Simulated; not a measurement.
# SnSe2: structure and electronic properties, part 2 of 3

This session takes SnSe2 and sets out to relax cell and atoms.

unnamed code; DFT HSE06, scalar-relativistic, plane waves, PAW. The steps go on from the part before.

## 3. The relaxation

input.yaml

```yaml
crystal:
  lattice:
    - [3.811, 0.0, 0.0]
    - [-1.9055, 3.3004228138, 0.0]
    - [0.0, 0.0, 6.136]
  atoms:
    - { symbol: Sn, position: [0.0, 0.0, 0.0] }
    - { symbol: Se, position: [0.3333333333, 0.6666666667, 0.249] }
    - { symbol: Se, position: [0.6666666667, 0.3333333333, 0.751] }
basis:
  ecutwfc: 420
kpoints:
  mp_grid: { grid: [6, 6, 4] }
hamiltonian:
  xc: hse06
scf:
  occupations: { method: gaussian, width: 0.02 }
output:
  forces: true
  stress: true
  eigenvalues: true
relax:
  adjacent_minimum: "off"
  f_tol: 0.005
  max_steps: 80
  cell: { stress_tol: 0.05 }
```

On the command line:

```bash
$ dft run input.yaml --threads 4 --pin off --max-ram 10240MiB --backend cpu --events-out ev --progress --plain --runs-dir out
```

Output:

```text
Warning: RAYON_NUM_THREADS=4 ignored (pool sized by the plan → 4); use --threads N
Engine: dft, x86_64-unknown-linux-gnu
Pseudopotentials: kind: paw
Pseudopotential: Sn, paw, valence charge 14, recommended cutoff 420 eV (normal), Sn.paw
Pseudopotential: Se, paw, valence charge 16, recommended cutoff 420 eV (normal), Se.paw
Functional definition: HSE06
  parameter a = 0.25
  parameter omega = 0.11/bohr
  exchange = pbe_x - a*pbe_x_sr(omega) + a*exact_x_sr(omega)
  correlation = pbe_c
Crystal: 3 atoms, lattice volume = 77.178 Å³
Basis set: ecut = 420 eV, 1485 PW (Γ), exchange–correlation on 54×54×90 points (8 copies of the dense FFT grid, shifted against one another)
Bands: 28, of which v1, the nominal top of the filled ones, is band 23 counted from 1 (22 counted from 0)
Symmetry: 12 space group operations
Space group: P-3m1 (ITA 164), of the structure as read, at distance tolerance 4.3e-5 Å
k-points: 24 of 144
Non-local potential: Sn, projectors of the file, l = 0: 2, l = 1: 2, l = 2: 2, l = 3: 2
Non-local potential: Se, projectors of the file, l = 0: 2, l = 1: 2, l = 2: 3, l = 3: 1
PAW form: soft (Blöchl's): semilocal exchange-correlation on the pseudo side does not see the compensation charge
PAW frozen core: Sn, regenerated for the run's functional, and the local potential with it (the file was generated under x = pbe(κ = 0.804, μ = 0.2195149727645171), c = pbe(β = 0.06672455060314922))
PAW frozen core: Se, regenerated for the run's functional, and the local potential with it (the file was generated under x = pbe(κ = 0.804, μ = 0.2195149727645171), c = pbe(β = 0.06672455060314922))
PAW one-centre angular grid: Sn, 590 points (default); XC on 64 Gauss nodes
PAW one-centre angular grid: Se, 590 points (default); XC on 64 Gauss nodes
Initial density: superposition of atomic densities (neutral atoms: chi_scale 0, normalization atom), corrected by the library's trained network
Initial wavefunctions: pseudopotential atomic-orbital guess
Functional: x = pbe(κ = 0.804, μ = 0.2195149727645171), c = pbe(β = 0.06672455060314922), warm-up for x = pbe(κ = 0.804, μ = 0.2195149727645171) + 0.25 (exact − pbe) at short range (hse, ω = 0.20786987370883472 Å⁻¹), c = pbe(β = 0.06672455060314922); HSE06 as pw.x's `hse` composes it (authors' and Libxc's form: `xc: wpbeh`)
SCF iter   1: F=—  HF=-16963.263991 eV  |F-HF|=—  |Δ(HF+E_count)|=         —  Δρ=1.55e-3  dr2=2.21e-3  ethr=1.77e-3  ⟨swp⟩=7.2  Hψ=2597  notcnv=0
preconditioner: auto → none  [insulator: Δε(μ)=0.839 eV  Ē_g=16.248 eV  σ=0.020 eV  W_gap=1.00  n_scr=22 (ndim 8)  ℏωp=21.6 eV  f_vac=0.080  D(μ)=0.00/eV (n_scr^D=0)]
SCF iter   2: F=—  HF=-16963.264836 eV  |F-HF|=—  |Δ(HF+E_count)|=   8.45e-4  Δρ=8.37e-4  dr2=9.40e-4  ethr=4.81e-6  ⟨swp⟩=4.1  Hψ=2382  notcnv=0  defer=2
SCF iter   3: F=—  HF=-16963.264738 eV  |F-HF|=—  |Δ(HF+E_count)|=   9.73e-5  Δρ=4.68e-4  dr2=1.22e-4  ethr=2.04e-6  ⟨swp⟩=3.7  Hψ=1559  notcnv=0  defer=1
SCF iter   4: F=—  HF=-16963.264796 eV  |F-HF|=—  |Δ(HF+E_count)|=   5.72e-5  Δρ=1.82e-4  dr2=1.32e-5  ethr=2.65e-7  ⟨swp⟩=3.0  Hψ=1358  notcnv=0
iter 5 solved again at ethr=1.01e-9 eV; its pass at ethr=2.87e-8 eV (dr2=4.65e-7 eV) is discarded
SCF iter   5: F=—  HF=-16963.264810 eV  |F-HF|=—  |Δ(HF+E_count)|=   1.42e-5  Δρ=3.72e-5  dr2=4.47e-7  ethr=1.01e-9  ⟨swp⟩=3.3  Hψ=3071  notcnv=0
SCF iter   6: F=—  HF=-16963.264811 eV  |F-HF|=—  |Δ(HF+E_count)|=   7.96e-7  Δρ=7.99e-6  dr2=1.78e-8  ethr=9.71e-10  ⟨swp⟩=3.5  Hψ=1543  notcnv=0
SCF iter   7: F=—  HF=-16963.264811 eV  |F-HF|=—  |Δ(HF+E_count)|=   4.24e-8  Δρ=1.44e-6  dr2=9.22e-10  ethr=3.87e-11  ⟨swp⟩=3.3  Hψ=1579  notcnv=0
SCF iter   8: F=—  HF=-16963.264811 eV  |F-HF|=—  |Δ(HF+E_count)|=   1.16e-9  Δρ=4.31e-7  dr2=7.86e-11  ethr=2.00e-12  ⟨swp⟩=4.0  Hψ=1793  notcnv=0
SCF iter   9: F=-16963.264811 eV  HF=-16963.264811 eV  |F-HF|=7.28e-12  |Δ(HF+E_count)|=  2.22e-10  Δρ=6.52e-8  dr2=2.04e-12  ethr=1.00e-12  ⟨swp⟩=3.0  Hψ=1310  notcnv=0
SCF 1 converged in 9 iterations: F = -16963.264811 eV  dr2 = 2.04e-12
Initial density: handed on by an earlier stage of this run
Initial wavefunctions: those handed on with the density
Functional: x = pbe(κ = 0.804, μ = 0.2195149727645171) + 0.25 (exact − pbe) at short range (hse, ω = 0.20786987370883472 Å⁻¹), c = pbe(β = 0.06672455060314922); HSE06 as pw.x's `hse` composes it (authors' and Libxc's form: `xc: wpbeh`)
Exchange kernel: α = 0.2500, screened, ω = 0.2079 Å⁻¹, Wigner–Seitz truncation, v(0) = 1046.5929 eV·Å³, q-mesh 6×6×4, nearest image of the exchange supercell L = 22.87 Å, pair-density grid 18×18×27, without the augmentation charges, whose exchange is taken in its separable form by FFT convolution over the k-point mesh (sized by the pseudopotential files, 24×24×45 at the most), smooth part of the exact exchange by density-matrix convolution
Frozen-core exchange: fock
iter 1 solved again at ethr=3.73e-5 eV; its pass at ethr=1.00e-1 eV (dr2=1.71e-2 eV) is discarded
SCF iter   1: F=—  HF=-16970.463961 eV  |F-HF|=—  |Δ(HF+E_count)|=         —  Δρ=5.71e-3  dr2=2.19e-2  ethr=3.73e-5  ⟨swp⟩=5.0  Hψ=3946  notcnv=0
preconditioner: auto → none  [insulator: Δε(μ)=1.525 eV  Ē_g=11.466 eV  σ=0.020 eV  W_gap=1.00  n_scr=22 (ndim 8)  ℏωp=16.9 eV  f_vac=0.082  D(μ)=0.00/eV (n_scr^D=0)]
SCF iter   2: F=—  HF=-16970.452073 eV  |F-HF|=—  |Δ(HF+E_count)|=   1.19e-2  Δρ=2.92e-3  dr2=8.02e-3  ethr=3.73e-5  ⟨swp⟩=4.0  Hψ=1949  notcnv=0
SCF iter   3: F=—  HF=-16970.450827 eV  |F-HF|=—  |Δ(HF+E_count)|=   1.25e-3  Δρ=1.26e-3  dr2=2.78e-3  ethr=1.31e-5  ⟨swp⟩=4.0  Hψ=1656  notcnv=0
SCF iter   4: F=—  HF=-16970.461895 eV  |F-HF|=—  |Δ(HF+E_count)|=   1.11e-2  Δρ=1.11e-3  dr2=5.36e-4  ethr=3.32e-6  ⟨swp⟩=4.0  Hψ=2121  notcnv=0
SCF iter   5: F=—  HF=-16970.461761 eV  |F-HF|=—  |Δ(HF+E_count)|=   1.34e-4  Δρ=2.32e-4  dr2=4.53e-5  ethr=1.07e-6  ⟨swp⟩=2.0  Hψ=1224  notcnv=0
SCF iter   6: F=—  HF=-16970.461960 eV  |F-HF|=—  |Δ(HF+E_count)|=   1.98e-4  Δρ=1.11e-4  dr2=1.90e-5  ethr=5.29e-8  ⟨swp⟩=4.0  Hψ=1951  notcnv=0
SCF iter   7: F=-16970.461954 eV  HF=-16970.461955 eV  |F-HF|=3.80e-8  |Δ(HF+E_count)|=   5.03e-6  Δρ=1.69e-5  dr2=8.47e-7  ethr=3.98e-8  ⟨swp⟩=4.0  Hψ=1385  notcnv=0
SCF 2 stopped early in 7 iterations: F = -16970.461954 eV  dr2 = 8.47e-7
  Residual-converged pass: ⟨swp⟩=4.0  Hψ=2039  notcnv=0  max |occ|·‖R‖ = 6.5e-6 eV (tolerance 6.7e-6 eV)  dr2=8.67e-7  dr2_onsite=3.36e-8  max |Δocc| = 0.0e0
hybrid outer 1: dexx = +1.335e-2 eV, tail = 1.53e-4 eV
Exchange kernel: α = 0.2500, screened, ω = 0.2079 Å⁻¹, Wigner–Seitz truncation, v(0) = 1046.5929 eV·Å³, q-mesh 6×6×4, nearest image of the exchange supercell L = 22.87 Å, pair-density grid 18×18×27, without the augmentation charges, whose exchange is taken in its separable form by FFT convolution over the k-point mesh (sized by the pseudopotential files, 24×24×45 at the most), smooth part of the exact exchange by density-matrix convolution
Frozen-core exchange: fock
SCF iter   1: F=—  HF=-16970.462144 eV  |F-HF|=—  |Δ(HF+E_count)|=         —  Δρ=4.37e-5  dr2=8.56e-7  ethr=1.67e-6  ⟨swp⟩=3.2  Hψ=1403  notcnv=0
preconditioner: auto → none  [insulator: Δε(μ)=1.531 eV  Ē_g=11.463 eV  σ=0.020 eV  W_gap=1.00  n_scr=22 (ndim 8)  ℏωp=16.9 eV  f_vac=0.083  D(μ)=0.00/eV (n_scr^D=0)]
SCF iter   2: F=—  HF=-16970.462146 eV  |F-HF|=—  |Δ(HF+E_count)|=   2.36e-6  Δρ=2.78e-5  dr2=3.77e-7  ethr=1.69e-9  ⟨swp⟩=4.5  Hψ=2325  notcnv=0
SCF iter   3: F=—  HF=-16970.462146 eV  |F-HF|=—  |Δ(HF+E_count)|=   6.91e-8  Δρ=7.30e-6  dr2=1.19e-7  ethr=6.47e-10  ⟨swp⟩=3.3  Hψ=1504  notcnv=0
SCF iter   4: F=—  HF=-16970.462147 eV  |F-HF|=—  |Δ(HF+E_count)|=   7.08e-7  Δρ=5.17e-6  dr2=3.23e-8  ethr=8.72e-11  ⟨swp⟩=4.0  Hψ=2312  notcnv=0
SCF iter   5: F=—  HF=-16970.462147 eV  |F-HF|=—  |Δ(HF+E_count)|=   1.03e-8  Δρ=2.87e-6  dr2=3.67e-9  ethr=6.60e-11  ⟨swp⟩=3.0  Hψ=1362  notcnv=0
SCF iter   6: F=—  HF=-16970.462147 eV  |F-HF|=—  |Δ(HF+E_count)|=   7.00e-9  Δρ=6.41e-7  dr2=3.46e-10  ethr=6.19e-12  ⟨swp⟩=4.0  Hψ=1906  notcnv=0
SCF iter   7: F=-16970.462147 eV  HF=-16970.462147 eV  |F-HF|=1.46e-11  |Δ(HF+E_count)|=  2.62e-10  Δρ=1.97e-7  dr2=1.44e-10  ethr=1.00e-12  ⟨swp⟩=3.0  Hψ=1530  notcnv=0
SCF 3 stopped early in 7 iterations: F = -16970.462147 eV  dr2 = 1.44e-10
  Residual-converged pass: ⟨swp⟩=3.0  Hψ=1311  notcnv=0  max |occ|·‖R‖ = 5.7e-7 eV (tolerance 6.3e-7 eV)  dr2=1.44e-10  dr2_onsite=4.11e-11  max |Δocc| = 0.0e0
hybrid outer 2: dexx = +9.041e-7 eV, tail = 3.95e-8 eV, Δε = 3.50e-3 eV (about 1.32e-4 eV left of the loop's levels), ΔF = 1.18e-2 eV/Å (tail 2.10e-3)
Exchange kernel: α = 0.2500, screened, ω = 0.2079 Å⁻¹, Wigner–Seitz truncation, v(0) = 1046.5929 eV·Å³, q-mesh 6×6×4, nearest image of the exchange supercell L = 22.87 Å, pair-density grid 18×18×27, without the augmentation charges, whose exchange is taken in its separable form by FFT convolution over the k-point mesh (sized by the pseudopotential files, 24×24×45 at the most), smooth part of the exact exchange by density-matrix convolution
Frozen-core exchange: fock
SCF iter   1: F=—  HF=-16970.462147 eV  |F-HF|=—  |Δ(HF+E_count)|=         —  Δρ=9.76e-7  dr2=3.71e-10  ethr=4.30e-10  ⟨swp⟩=7.8  Hψ=1723  notcnv=0
preconditioner: auto → none  [insulator: Δε(μ)=1.531 eV  Ē_g=11.464 eV  σ=0.020 eV  W_gap=1.00  n_scr=22 (ndim 8)  ℏωp=16.9 eV  f_vac=0.083  D(μ)=0.00/eV (n_scr^D=0)]
SCF iter   2: F=—  HF=-16970.462147 eV  |F-HF|=—  |Δ(HF+E_count)|=   1.30e-9  Δρ=4.62e-7  dr2=8.89e-11  ethr=1.00e-12  ⟨swp⟩=4.8  Hψ=2294  notcnv=0
SCF iter   3: F=-16970.462147 eV  HF=-16970.462147 eV  |F-HF|=3.64e-12  |Δ(HF+E_count)|=  3.64e-11  Δρ=1.36e-7  dr2=9.88e-12  ethr=1.00e-12  ⟨swp⟩=2.0  Hψ=1224  notcnv=0
SCF 4 converged in 3 iterations: F = -16970.462147 eV  dr2 = 9.88e-12
  Residual-converged pass: ⟨swp⟩=4.7  Hψ=2118  notcnv=0  max |occ|·‖R‖ = 9.8e-9 eV (tolerance 1.0e-8 eV)  dr2=9.48e-12  dr2_onsite=3.70e-12  max |Δocc| = 0.0e0
hybrid outer 3: dexx = +5.801e-10 eV, tail = 4.13e-11 eV, Δε = 3.56e-5 eV (about 2.16e-6 eV left of the loop's levels), ΔF = 7.40e-5 eV/Å (tail 6.14e-5)
relax step   1: F+E_penalty+E_count = -16970.46214721 eV  Δ(F+E_penalty+E_count) = +0.000e0 eV  max|allowed force component| = 3.308e-1 eV/Å  Δτ_max = 0.0000 Å  P = +2.766 GPa  Ω = 77.178 Å³  (26 SCF iters, accepted)
[... from here on, the SCF cycles and remarks between the steps are left out ...]
relax step   2: F+E_penalty+E_count = -16970.45434866 eV  Δ(F+E_penalty+E_count) = +7.799e-3 eV  max|allowed force component| = 6.623e-1 eV/Å  Δτ_max = 0.0190 Å  P = -2.467 GPa  Ω = 82.480 Å³  energy of the carried Pulay correction = -1.519e-3 eV  (17 SCF iters, rejected (line search))
relax step   3: F+E_penalty+E_count = -16970.49194349 eV  Δ(F+E_penalty+E_count) = -2.980e-2 eV  max|allowed force component| = 3.828e-3 eV/Å  Δτ_max = 0.0112 Å  P = +0.361 GPa  Ω = 80.191 Å³  energy of the carried Pulay correction = -8.758e-4 eV  (20 SCF iters, accepted)
relax step   4: F+E_penalty+E_count = -16970.50170826 eV  Δ(F+E_penalty+E_count) = -9.765e-3 eV  max|allowed force component| = 1.884e-2 eV/Å  Δτ_max = 0.0302 Å  P = +0.075 GPa  Ω = 81.988 Å³  energy of the carried Pulay correction = -1.382e-3 eV  (18 SCF iters, accepted)
relax step   5: F+E_penalty+E_count = -16970.50899939 eV  Δ(F+E_penalty+E_count) = -7.291e-3 eV  max|allowed force component| = 8.298e-3 eV/Å  Δτ_max = 0.0473 Å  P = +0.154 GPa  Ω = 84.389 Å³  energy of the carried Pulay correction = -2.042e-3 eV  (18 SCF iters, accepted)
relax step   6: F+E_penalty+E_count = -16970.51017981 eV  Δ(F+E_penalty+E_count) = -1.180e-3 eV  max|allowed force component| = 2.028e-2 eV/Å  Δτ_max = 0.0272 Å  P = +0.124 GPa  Ω = 85.961 Å³  energy of the carried Pulay correction = -2.463e-3 eV  (18 SCF iters, accepted)
relax step   7: F+E_penalty+E_count = -16970.51025722 eV  Δ(F+E_penalty+E_count) = -7.741e-5 eV  max|allowed force component| = 3.785e-3 eV/Å  Δτ_max = 0.0075 Å  P = +0.004 GPa  Ω = 86.564 Å³  energy of the carried Pulay correction = -2.623e-3 eV  (18 SCF iters, accepted)
relax step   8: F+E_penalty+E_count = -16970.51015652 eV  Δ(F+E_penalty+E_count) = +1.007e-4 eV  max|allowed force component| = 7.160e-3 eV/Å  Δτ_max = 0.0068 Å  P = -0.012 GPa  Ω = 86.982 Å³  energy of the carried Pulay correction = -2.732e-3 eV  (17 SCF iters, accepted)
relax step   9: F+E_penalty+E_count = -16970.51019790 eV  Δ(F+E_penalty+E_count) = -4.137e-5 eV  max|allowed force component| = 1.324e-3 eV/Å  Δτ_max = 0.0015 Å  P = -0.005 GPa  Ω = 86.889 Å³  energy of the carried Pulay correction = -2.708e-3 eV  (14 SCF iters, accepted)
relax step  10: F+E_penalty+E_count = -16970.51369872 eV  Δ(F+E_penalty+E_count) = -3.501e-3 eV  max|allowed force component| = 3.081e-3 eV/Å  Δτ_max = 0.0000 Å  P = +0.005 GPa  Ω = 86.889 Å³  stress off target by 4.31e-2 GPa  SCF on the basis re-selected at this cell (its energy is not comparable with the rows above)  (12 SCF iters)
basis re-selected at this cell: Δ(F+E_penalty+E_count) = -3.501e-3 eV, ΔP = +0.011 GPa vs the last step (what re-selecting the basis moved, of the pressure what is left beyond the Pulay correction that the steps carried, after the strain that the cell walked since its last selection, with what the two solves' SCF thresholds leave and, on support functions, any second-order correction that the steps lacked; it is no measure of the basis error at this ecutwfc). The dense FFT grid was sized anew with the basis: this SCF ran on 27×27×48 points, the steps before it on 27×27×45, so part of this shift can come from that change (see relax.cell in the input reference). This SCF's stress stands 4.31e-2 GPa from its target on what of the cell is left free (relax.cell.stress_tol is 5.00e-2 GPa) and its largest allowed force component is 3.08e-3 eV/Å (relax.f_tol is 5.00e-3 eV/Å): within both
hybrid SCF converged: 2 outer / 12 inner (+0 warm-up), last move |dexx| = 5.67e-9 eV, tail = 2.15e-10 eV
Stability not checked: this state was not tested for a lower state beside it, because the functional holds exact exchange (a hybrid, or Hartree-Fock), whose exchange loop this test does not read (fock_operator; see scf.lower_state_search)
Free energy (F): -16970.513699 eV
Frozen-core exchange: fock
Harris-Foulkes:  -16970.513699 eV  (|F-HF|=3.27e-11)
Internal energy: -16970.513699 eV  (E = F + TS)
E sigma→0 (E₀):  -16970.513699 eV
Fermi energy:    6.635706 eV
--- Per-component energies (eV) ---
  E_band       = -1054.743495
  E_kinetic    = 422.209336
  E_local      = -6908.536679  (includes V_loc(G=0)·N_el)
  E_nonlocal   = -1224.303452
  E_hartree    = 3498.781544
  E_xc         = -466.365026
  E_vxc        = -232.550228  (∫ρ·V_xc dr)
  E_exx        = -172.994221  (= α·E_x^exact, valence–valence)
  E_paw        = -7918.609709  (= ΣΔE_a)
  E_vpaw       = 236.864019  (= ΣTr[D̂ρ^β])
  E_aug_tail   = -0.001235  (compensation charges beyond the density's cutoff)
  E_ewald      = -4198.811171
  E_core_change = -1.883087  (= ΣΔE_core)
  E_smearing   = -0.000000  (= −TS)
  E_closure    = 0.000000  (closes the sum)
  Σ components = -16970.513699   (vs F -16970.513699, Δ=0.00e0)
--- Forces (eV/Å), atoms counted from 1 ---
  atom   1  Sn    -0.00000000    -0.00000000     0.00000000
  atom   2  Se    -0.00000000    -0.00000000    -0.00308140
  atom   3  Se     0.00000000     0.00000000     0.00308140
  max |Σ_I F_I| component: 4.63e-18 eV/Å
--- Stress (GPa, compression-positive) ---
       -0.013668       0.000000       0.000000
       -0.000000      -0.013668       0.000000
        0.000000       0.000000       0.043150
  P = ⅓ Tr σ = 0.0053 GPa (0.053 kbar)
--- Band table (eV; the first three rows and the last of 24) ---
  k-point 0: bands = ["-44.4910", "-44.4910", "-44.4910", "-44.4910", "-44.4569", "-44.4569", "-44.4567", "-44.4567", "-44.4424", "-44.4422", "-17.3100", "-17.3100", "-17.2499", "-17.2404", "-17.2404", "-9.0196", "-7.3699", "-0.2378", "5.3245", "5.3245", "5.3401", "5.7601", "5.7601", "7.8959", "9.8254", "11.4911", "11.4911", "14.0941"]
[... 3 lines left out ...]
--- Relaxed structure (9 steps of the walk, 8 accepted, 1 SCFs on fresh bases) ---
  F+E_penalty+E_count = -16970.51369872 eV   max|allowed force component| = 3.081e-3 eV/Å   (the final SCF, on the basis selected at the relaxed cell)
  cell:  # Å, volume = 86.8887 Å³
    - [3.8286320522269905, 1.8316552976612256e-33, 5.867714441521513e-17]
    - [-1.9143160261134953, 3.315692618971924, -2.9338572207607557e-17]
    - [9.447466757622333e-17, 9.181255935231686e-33, 6.844557238141544]
  atoms:
    - { symbol: Sn, position: [4.24640824670793e-35, -9.826981897076576e-36, -7.418412301374843e-68] }
    - { symbol: Se, position: [0.33333333333333326, 0.6666666666666665, 0.22802420441866664] }
    - { symbol: Se, position: [0.6666666666666665, 0.33333333333333326, 0.7719757955813336] }
```

It took 10 min on 4 threads of Intel Xeon at 2.50GHz (Skylake/Cascade Lake), shared host; peak memory 2.5 GiB.

Relaxation path:

| step | E - E(step 1) (eV/cell) | largest force component (eV/Å) | pressure (GPa) | volume (Å³) |
| --- | --- | --- | --- | --- |
| 1 | 0.0000 | 0.3308 | 2.77 | 77.18 |
| 2 | 0.0078 | 0.6623 | -2.47 | 82.48 |
| 3 | -0.0298 | 0.0038 | 0.36 | 80.19 |
| 4 | -0.0396 | 0.0188 | 0.08 | 81.99 |
| 5 | -0.0469 | 0.0083 | 0.15 | 84.39 |
| 6 | -0.0480 | 0.0203 | 0.12 | 85.96 |
| 7 | -0.0481 | 0.0038 | 0.00 | 86.56 |
| 8 | -0.0480 | 0.0072 | -0.01 | 86.98 |
| 9 | -0.0481 | 0.0013 | -0.01 | 86.89 |
| 10 | -0.0516 | 0.0031 | 0.01 | 86.89 |

Step 1 is the start. Step 10 repeats the geometry before it on a plane-wave basis chosen anew for that cell, so its energy need not be comparable with the rows above. Step 2 was tried and not accepted.

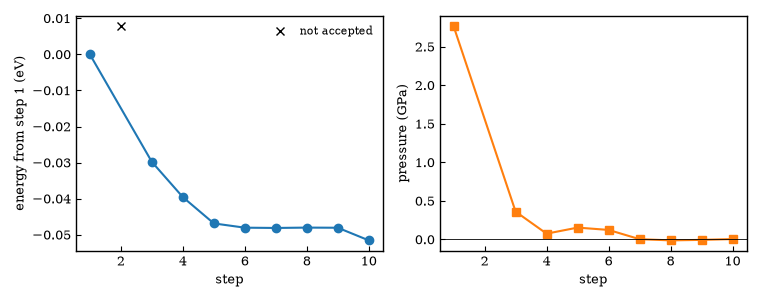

Energy and pressure along the relaxation.

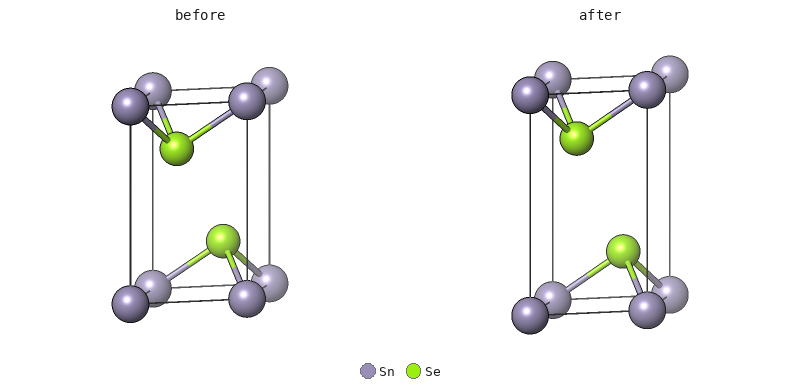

Before and after, at one scale.

|  | before | after | change |
| --- | --- | --- | --- |
| a (Å) | 3.811 | 3.829 | +0.5 % |
| b (Å) | 3.811 | 3.829 | +0.5 % |
| c (Å) | 6.136 | 6.845 | +11.5 % |
| volume (Å³/atom) | 25.73 | 28.96 | +12.6 % |
| shortest distance (Å) | 2.679 | 2.706 | +1.0 % |
| space group (0.01 Å) | P-3m1 | P-3m1 | same |

The end holds layers, chains or molecules that no bond joins, and this functional has no dispersion term, so the space between them comes out too large.

The run keeps the 12 symmetry operations of the start, so it could not have lowered the symmetry.

(Continued in part 3 of 3.)
